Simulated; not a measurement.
**CH₂F₂: geometry at several levels**

The task, for CH₂F₂: geometry at several levels.

Computed with an electronic-structure code (the levels named in each step, unless a step's input says otherwise).

**Measured values to compare with.**

Difluoromethane is a near-prolate asymmetric top, and its rotational constants are A = 1.639, B = 0.354 and C = 0.309 cm⁻¹ [4]. Compiled values of the gas-phase electric dipole moment are 1.97 D [8], 1.978 D [9] and 6.54 × 10⁻³⁰ C m [7]; the last is an older value and, once converted, slightly below the other two.

Three ground-state vibrational wavenumbers come from an older compilation: 1508 cm⁻¹ for the CH₂ deformation ν₂, 1079 cm⁻¹ for the C–F stretch ν₃ and 532 cm⁻¹ for the CF₂ deformation ν₄ [12]. The ν₃ value is unusual, since this fundamental is normally placed near 1110 cm⁻¹.

The standard enthalpy of formation of the gas is given as −452.2 kJ/mol [5] and −452.3 kJ/mol [6]. An older compiled value, −106.3 kcal/mol [2], is less negative by about 7 kJ/mol. The atomization enthalpy of 420.1 kcal/mol [2] probably rests on that older value and would then be slightly too low. A static calculation leaves out the zero-point energy, roughly 20 kcal/mol, and so gives a larger atomization energy than the measured enthalpy.

The first ionisation energy is 12.71 eV [10]. Dissociative photoionization to CHF₂⁺ and a hydrogen atom has a 0 K onset of 13.060 ± 0.015 eV [1]. The C 1s binding energy, from X-ray photoelectron spectroscopy of the gas, is 296.4 ± 0.2 eV [3].

In the vacuum-ultraviolet absorption spectrum, the first band is centred on 9.28 eV, a value quoted from earlier work that compared absorption with fluorescence [11]. The second band, recorded with synchrotron radiation on commercial gas at room temperature, is most intense at 10.285 eV, above its apparent onset; it is assigned to a Rydberg state with n = 3, whereas the first band is described as largely valence in character [11]. In a reanalysed earlier spectrum, a peak at 11.732 eV is assigned, with the help of a calculation, to the 3¹B₁ valence state, which accounts for some of the peaks in the third band but not for its whole range [11]. The most intense band of the spectrum, also from earlier data, is about 2 eV wide with a broad maximum near 15.7 eV; it overlaps the band before it and is held to contain both valence and Rydberg states, so the maximum is not the energy of a single transition [11].

Sources

[1] a printed reference work, on dissociative photoionization thermochemistry of fluorinated ethenes
[2] a printed reference work, on atomization energies and formation heats of organic molecules
[3] a printed reference work, on core-level binding energies of small gas molecules
[4] a printed reference work, on rotational constants, vibrational frequencies and rotation barriers of molecules
[5] a printed reference work, on standard thermodynamic properties of carbon compounds
[6] a printed reference work, on standard thermodynamic properties of chemical substances
[7] a printed reference work, on molecular polarisabilities and hyperpolarisabilities of small molecules
[8] a printed reference work, on gas-phase electric dipole moments of small molecules
[9] a printed reference work, on electric dipole moments of small molecules
[10] a printed reference work, on gas-phase proton affinities and ionisation energies
[11] "The valence and Rydberg states of difluoromethane: A combined experimental vacuum ultraviolet spectrum absorption and theoretical study by ab initio configuration interaction and density functional computations" (2023, arXiv:2307.13354)
[12] a printed reference work, on photoelectron spectra of fluoromethanes and halogenated ethane

The values used for the comparison:

A printed reference work, data compilation reports, for the gas of CH2F2: rotational constant 0.309 cm⁻¹.

From NIST CCCBDB Release 22 (SRD 101), experimental dipoles, for the gas of CH2F2: dipole moment 1.97 D.

The results are compared with them further down.

## Step 1: Starting point

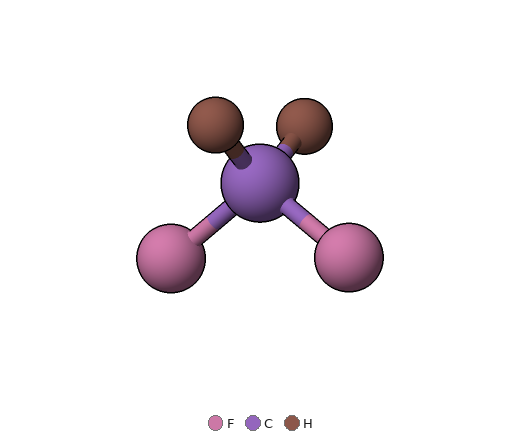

The starting structure, seen from a chosen angle (fluorine pink, carbon purple, hydrogen brown).

Coordinates:

```xyz
5

F    -1.0814   -0.2663   -0.0174
C    -0.0157    0.5490    0.0592
F     1.0948   -0.2028   -0.0332
H    -0.0232    1.0515    1.0361
H    -0.0422    1.2477   -0.7881
```

## Step 2: A rough first relaxation, PBE-D4/def2-SVP

This run stands in another session on the same molecule. It ended at:

```xyz
5

F    -1.1029   -0.2741   -0.0180
C    -0.0153    0.5383    0.0581
F     1.1166   -0.2093   -0.0341
H    -0.0235    1.0635    1.0424
H    -0.0426    1.2608   -0.7917
```

## Step 3: Relaxation, PBE0-D4/def2-TZVPP

This run stands in another session on the same molecule. It ended at:

```xyz
5

F    -1.0904   -0.2660   -0.0173
C    -0.0156    0.5493    0.0593
F     1.1037   -0.2019   -0.0332
H    -0.0233    1.0514    1.0297
H    -0.0421    1.2463   -0.7818
```

## Step 4: Relaxation, CCSD(T)/cc-pV(T+d)Z

input.yaml reads:

```yaml
crystal:
  periodic: [false, false, false]
  atoms:
    - { symbol: F, position_ang: [-1.09042633, -0.26599608, -0.01728223] }
    - { symbol: C, position_ang: [-0.01564147, 0.54931079, 0.05926604] }
    - { symbol: F, position_ang: [1.10367482, -0.20190947, -0.03319785] }
    - { symbol: H, position_ang: [-0.02326689, 1.05141838, 1.02966119] }
    - { symbol: H, position_ang: [-0.04210013, 1.2463164, -0.78175715] }
basis:
  gaussian: { orbitals: "cc-pV(T+d)Z.json" }
correlation:
  method: ccsd_t
relax:
  f_tol: 0.002
  max_steps: 40
```

On the command line:

```
> dft run input.yaml --threads 4 --pin off --max-ram 10240MiB --backend cpu --events-out ev --progress --plain --runs-dir out
```

Output, shortened:

```text
Warning: RAYON_NUM_THREADS=4 ignored (pool sized by the plan → 4); use --threads N
[...]
Functional definition: HF
[...]
831 factors; integrals over basis functions are off by at most 2.4e-4 eV
[...]
mean field -6476.17714873 eV, -237.9951205051 hartree, gradient 5.7e-7 eV, S^2 0.000000; 1 other end points of the search recorded, 0 dependent functions left out
3 core orbitals not correlated: weight in the atoms' cores, before any rotation towards them, 1.000 or more for the frozen orbitals, at most 0.000 for the correlated occupied ones
reference -6476.17714873 eV, -237.9951205051 hartree; 10, 10 occupied and 105, 105 virtual orbitals, 831 factors
second order -18.30717057 eV of doubles, -0.00000000 eV of singles
cycle   1  -18.17087801 eV  change    1.4e-1 eV  update   7.8e-2
[...]
perturbative correction -0.56098362 eV, -0.0206157677 hartree
[...]
relax step   1: F+E_penalty+E_count = -6495.33805632 eV  Δ(F+E_penalty+E_count) = +0.000e0 eV  max|allowed force component| = 2.308e-1 eV/Å  Δτ_max = 0.0000 Å  (56 SCF iters, accepted)
[...]
relax step   3: F+E_penalty+E_count = -6495.33885306 eV  Δ(F+E_penalty+E_count) = -1.225e-4 eV  max|allowed force component| = 1.139e-2 eV/Å  Δτ_max = 0.0010 Å  (36 SCF iters, accepted)
[...]
relax step   4: F+E_penalty+E_count = -6495.33885613 eV  Δ(F+E_penalty+E_count) = -3.075e-6 eV  max|allowed force component| = 1.077e-3 eV/Å  Δτ_max = 0.0003 Å  (24 SCF iters, accepted)
831 factors; integrals over basis functions are off by at most 2.5e-4 eV
[...]
mean field -6476.17297064 eV, -237.9949669632 hartree, gradient 4.1e-6 eV, S^2 0.000000; 2 other end points of the search recorded, 0 dependent functions left out
3 core orbitals not correlated: weight in the atoms' cores, before any rotation towards them, 1.000 or more for the frozen orbitals, at most 0.000 for the correlated occupied ones
reference -6476.17297064 eV, -237.9949669632 hartree; 10, 10 occupied and 105, 105 virtual orbitals, 831 factors
second order -18.31262820 eV of doubles, -0.00000000 eV of singles
[...]
cycle   9  -18.60389854 eV  change   -5.4e-6 eV  update   7.5e-6
perturbative correction -0.56198694 eV, -0.0206526391 hartree
[...]
Total energy: -6495.33885612 eV, -238.6993002637 hartree
Atom 0 at    -1.093056    -0.266992    -0.017362 Å, force    -0.000227     0.000635     0.000071 eV/Å
Atom 1 at    -0.015678     0.550580     0.059403 Å, force    -0.000020     0.000698     0.000075 eV/Å
Atom 2 at     1.106356    -0.202750    -0.033316 Å, force     0.000191     0.000647     0.000068 eV/Å
Atom 3 at    -0.023306     1.052021     1.026723 Å, force     0.000037    -0.001077     0.000699 eV/Å
Atom 4 at    -0.042077     1.246281    -0.778758 Å, force     0.000020    -0.000903    -0.000913 eV/Å
Dipole moment:    -0.011046     0.388598     0.041926 e Å
```

Run time: 11 min. Hardware: 4 threads of Intel Xeon at 2.50GHz (Skylake/Cascade Lake), shared host; peak memory 1 GiB.

Step by step:

```
step  energy from step 1 (eV)  largest force component (eV/Å)
   1                   0.0000                          0.2308
   2                  -0.0007                          0.1075
   3                  -0.0008                          0.0114
   4                  -0.0008                          0.0011
```

Step 1 is the start.

Before: Bond lengths: F1–C2 1.351 Å, C2–F3 1.351 Å, C2–H4 1.093 Å, C2–H5 1.093 Å. Angles: F1–C2–F3 108.6°, F1–C2–H4 108.8°, F1–C2–H5 108.8°, F3–C2–H4 108.8°, F3–C2–H5 108.8°, H4–C2–H5 113.0°.

After: Bond lengths: F1–C2 1.355 Å, C2–F3 1.355 Å, C2–H4 1.090 Å, C2–H5 1.090 Å. Angles: F1–C2–F3 108.6°, F1–C2–H4 108.8°, F1–C2–H5 108.8°, F3–C2–H4 108.8°, F3–C2–H5 108.8°, H4–C2–H5 112.9°.

## Step 5: Geometries side by side

```
              level  F1–C2 (Å)  C2–F3 (Å)  rotational constants (MHz)  dipole (D)  CPU time
 PBE0-D4/def2-TZVPP     1.3512     1.3512        49850, 10652, 9318.1        1.86      31 s
CCSD(T)/cc-pV(T+d)Z     1.3546     1.3546        49733, 10605, 9274.2        1.88    15 min
```

Constants are for the commonest isotopes at the equilibrium geometry; times are CPU times of the relaxations.

## Step 6: What came out

```
                    quantity    value
F1–C2 at CCSD(T)/cc-pV(T+d)Z  1.355 Å
C2–F3 at CCSD(T)/cc-pV(T+d)Z  1.355 Å
```

What this shows: The F–C distance spreads over 0.003 Å, from PBE0-D4/def2-TZVPP (shortest) to CCSD(T)/cc-pV(T+d)Z. The geometry at CCSD(T)/cc-pV(T+d)Z gives a rotational constant C of 0.30935 cm⁻¹ for the commonest isotopes; measured is 0.309 cm⁻¹ (a printed reference work, data compilation), a miss of +0.1 %. Ground-state constants hold zero-point motion. The misses by level: PBE0-D4/def2-TZVPP +0.6 % (31 s); CCSD(T)/cc-pV(T+d)Z +0.1 % (15 min). A measured dipole moment of CH2F2 is 1.97 D (NIST CCCBDB Release 22 (SRD 101), experimental dipoles); the calculated 1.88 D misses it by -4.7 %. That is CCSD(T)/cc-pV(T+d)Z.
